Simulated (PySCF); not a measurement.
# CH4S (methanethiol) at 6 levels

Aim: a comparison of 6 runs (PBE0/STO-3G, UMP2/STO-3G, CCSDT(Q)/STO-3G, CCSDT/STO-3G, CISD/STO-3G, FCI/STO-3G) of CH4S (methanethiol). 

Program for the calculation: PySCF 2.14.0.

2 further runs of the same task are left out: 2 set aside as unsound or not needed.

**Experimental background.**

The best-established values are the rotational constants of the main isotopologue, CH₃³²SH, from a global fit to the torsional states vₜ = 0, 1 and 2: A = 3.4279249 ± 0.0000017, B = 0.4320294 ± 0.0000032 and C = 0.4132203 ± 0.0000021 cm⁻¹ [1]. The work includes millimetre and submillimetre spectra of the gas, taken at room temperature and 20–40 µbar [1]. The constants belong to the rho-axis system, so calculated principal-axis values of A and B must be transformed before comparison; C is unaffected by that rotation.

The same fit gives the threefold term of the methyl torsional barrier as V₃ = 441.69136 ± 0.00024 cm⁻¹, and an earlier fit printed beside it is lower by about 0.25 cm⁻¹ [1]. A compiled value is 443.029 ± 0.07 cm⁻¹ [2]. These differences exceed the fitting errors, perhaps because V₃ depends on the other terms in the torsional model.

Reference works give a first ionisation potential of 9.440 ± 0.005 eV [3], a proton affinity of 773.4 kJ/mol [6] and a total dipole moment of 1.52 D [7]. The standard enthalpy of formation of the gas is listed as −22.34 [4] and −22.3 kJ/mol [5], which agree within rounding. Relative to a static calculation, zero-point motion lowers the proton affinity by roughly 20 kJ/mol and normally leaves B and C slightly below their equilibrium values.

The compiled bond lengths are old microwave results: C–S 1.8170 ± 0.0002 Å and S–H 1.3298 ± 0.004 Å [9]. The narrow C–S uncertainty does not cover the difference between effective and equilibrium structures. The C–H length of 1.1045 ± 0.002 Å [9] is doubtful, being longer than is usual for a methyl C–H bond. Also doubtful for the free molecule is the methyl proton shift of 2.00 ppm [8], since such shifts are commonly tabulated for solutions.

Sources

[1] "Rotational spectroscopy of methyl mercaptan CH$_3$$^{32}$SH at millimeter and submillimeter wavelengths" (2019, arXiv:1908.07790)
[2] a printed reference work, on internal rotation barriers of small gas-phase molecules
[3] a printed reference work, on ionization potentials of molecular species
[4] a printed reference work, on thermodynamic data of sulfur compounds
[5] a printed reference work, on standard thermodynamic properties of carbon compounds
[6] a printed reference work, on gas-phase proton affinities of small molecules
[7] a printed reference work, on selected electric dipole moments of small molecules
[8] a printed reference work, on organic acidities, proton shifts and infrared bands
[9] a printed reference work, on bond lengths and angles of small carbon compounds

The runs below aren't set against these values.

## (1) The system as given

The species is CH4S (6 atoms), meant as a singlet with charge 0. SMILES: `CS`. The S2–H6 distance was set to 2.013 Å, away from the relaxed value. At this shape a bond of the SMILES string is far longer than usual.

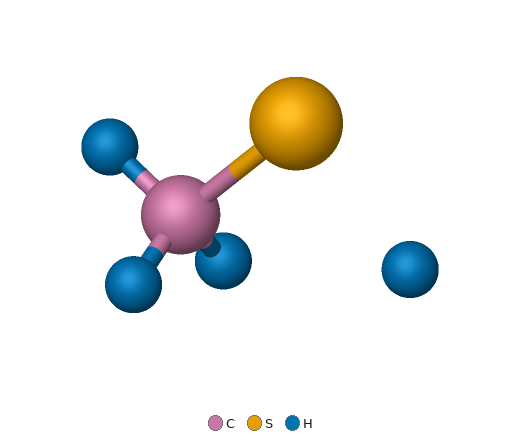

The structure, seen from a chosen angle (carbon pink, sulfur amber, hydrogen blue).

## (2) A single-point energy at PBE0/STO-3G (run 1)

The input, calc.py:

```python
from pyscf import gto, dft

mol = gto.Mole()
mol.atom = '''
C     -0.149483    -1.795291    -0.685963
S      1.191712    -1.182150     2.392080
H     -2.112701    -1.185155    -0.789709
H     -0.082795    -3.837782    -0.944496
H      0.953682    -0.908953    -2.180850
H      0.819650     2.602247     2.323399
'''
mol.unit = 'bohr'
mol.verbose = 3
mol.max_memory = 1860
mol.basis = 'sto-3g'
mol.spin = 0
mol.build()

ks = dft.RKS(mol)
ks.xc = 'pbe0'
ks.conv_tol = 1e-10
ks.grids.level = 5
ks.kernel()
if not ks.converged:
    ks = ks.newton().run(ks.mo_coeff, ks.mo_occ)

e_tot = ks.e_tot
print('E = %.10f Eh' % e_tot)
```

The run is started by

```bash
$ OMP_NUM_THREADS=1 python calc.py
```

What it wrote:

```text
converged SCF energy = -433.520370766952
E = -433.5203707670 Eh
```

Wall time 2.4 s (1 thread of Arm Neoverse V2, shared host); peak memory 0.19 GiB.

## (3) A single-point energy at UMP2/STO-3G (run 2)

The input, run.py:

```python
from pyscf import gto, scf, mp

molecule = gto.M(
    atom='''
C   -0.079103  -0.950027  -0.362996
S    0.630627  -0.625567   1.265834
H   -1.117993  -0.627157  -0.417896
H   -0.043813  -2.030867  -0.499806
H    0.504667  -0.480997  -1.154056
H    0.433740   1.377050   1.229490
''',
    basis='sto-3g',
    verbose=4,
    max_memory=1860,
    spin=0,
)

mf = scf.UHF(molecule)
mf.conv_tol = 1e-10
mf.kernel()
if not mf.converged:
    mf = mf.newton().run(mf.mo_coeff, mf.mo_occ)
for _ in range(3):
    mo, _, stable, _ = mf.stability(return_status=True)
    if stable:
        break
    mf.kernel(mf.make_rdm1(mo, mf.mo_occ))

pt = mp.MP2(mf, frozen=6).run()
energy = pt.e_tot
print(f'total energy: {energy:.8f} hartree')
```

The run is started by

```bash
$ OMP_NUM_THREADS=1 python run.py
```

What it wrote:

```text
PySCF version 2.14.0

[... 90 lines left out ...]
converged SCF energy = -432.755057090601  <S^2> = 2.8341773e-11  2S+1 = 1
[... 68 lines left out ...]
converged SCF energy = -432.78872061941  <S^2> = 0.66545168  2S+1 = 1.9135848
[... 3 lines left out ...]
******** <class 'pyscf.mp.ump2.UMP2'> ********
nocc = (np.int64(7), np.int64(7)), nmo = (12, 12)
frozen orbitals 6
E(UMP2) = -432.858702206858  E_corr = -0.0699815874480468
E(SCS-UMP2) = -432.867510032696  E_corr = -0.0787894132863689
E_corr(same-spin) = -0.00598672113610072
E_corr(oppo-spin) = -0.0639948663119461
total energy: -432.85870221 hartree
```

Run time: 0.72 s. Hardware: 1 thread of Arm Neoverse V2, shared host; peak memory 0.12 GiB.

Runs 3 to 5 aren't shown in full; the table further down has their settings and results.

## (4) The energy at FCI/STO-3G (run 6)

The input, run.py:

```python
from pyscf import gto, scf, mcscf
from pyscf import fci

mol = gto.M(
    atom='''
C     -0.149483    -1.795291    -0.685963
S      1.191712    -1.182150     2.392080
H     -2.112701    -1.185155    -0.789709
H     -0.082795    -3.837782    -0.944496
H      0.953682    -0.908953    -2.180850
H      0.819650     2.602247     2.323399
''',
    charge=0,
    unit='bohr',
    basis='sto-3g',
    max_memory=1860,
    verbose=3,
)

mf = scf.RHF(mol)
mf.conv_tol = 1e-10
mf.kernel()
if not mf.converged:
    mf = mf.newton().run(mf.mo_coeff, mf.mo_occ)

cas = mcscf.CASCI(mf, mf.mo_coeff.shape[-1] - 6, (mol.nelec[0] - 6, mol.nelec[1] - 6))  # full CI above the frozen core
cas.fcisolver = fci.direct_spin0.FCI(mol)  # even spin states alone
cas.kernel()
print('<S^2> = %.4f' % cas.fcisolver.spin_square(cas.ci, cas.ncas, cas.nelecas)[0])
energy = cas.e_tot
print('E(%s) = %.9f' % ('FCI', energy))
```

The run is started by

```bash
$ OMP_NUM_THREADS=1 python run.py
```

What it wrote:

```text
converged SCF energy = -432.755057187522
CASCI E = -432.916424305491  E(CI) = -38.0402995476312  S^2 = 0.0000000
<S^2> = 0.0000
E(FCI) = -432.916424305
```

Wall time 7.2 s (1 thread of Arm Neoverse V2, shared host); peak memory 0.25 GiB.

## (5) All runs side by side

| run | level | integration grid | frozen core orbitals | energy (Eh) | dipole moment (D) of the reference | HOMO energy (eV) | LUMO energy (eV) | wall time |
| --- | --- | --- | --- | --- | --- | --- | --- | --- |
| 1 | PBE0/STO-3G | 5 | – | -433.520371 | 0.84 | -3.32 | 1.31 | 2.4 s |
| 2 | UMP2/STO-3G | – | 6 | -432.858702 | 0.77 | -6.49 | 6.63 | 0.72 s |
| 3 | CCSDT(Q)/STO-3G | – | 6 | -432.916395 | 0.85 | -7.05 | 5.48 | 1.3 s |
| 4 | CCSDT/STO-3G | – | 6 | -432.916285 | 0.85 | -7.05 | 5.48 | 0.89 s |
| 5 | CISD/STO-3G | – | 6 | -432.901264 | 0.85 | -7.05 | 5.48 | 0.57 s |
| 6 | FCI/STO-3G | – | 6 | -432.916424 | 0.85 | -7.05 | 5.48 | 7.2 s |

## (6) What came out

| quantity | value |
| --- | --- |
| run 6: total energy | -432.91642 Eh |
| run 6: dipole moment (Hartree–Fock density) | 0.85 D |
| run 6: HOMO energy (Hartree–Fock orbitals) | -7.05 eV |
| run 6: LUMO energy (Hartree–Fock orbitals) | 5.48 eV |
| run 6: HOMO–LUMO gap (Hartree–Fock orbitals) | 12.54 eV |
| run 6: correlation energy (6 core orbitals frozen) | -161.4 mEh |

Against full CI in this basis: UMP2 +57.7 mEh; CCSDT(Q) +0.0 mEh; CCSDT +0.1 mEh; CISD +15.2 mEh. In runs 1, 2, 3, 4, 5, 6 the basis is minimal, so the values are rough. Spin contamination of the reference: run 2 ⟨S²⟩ = 0.67. Where it is this large, the reference is a mixture of spin states, and values that rest on it are in doubt. All runs together took 13 s, the longest 7.2 s.
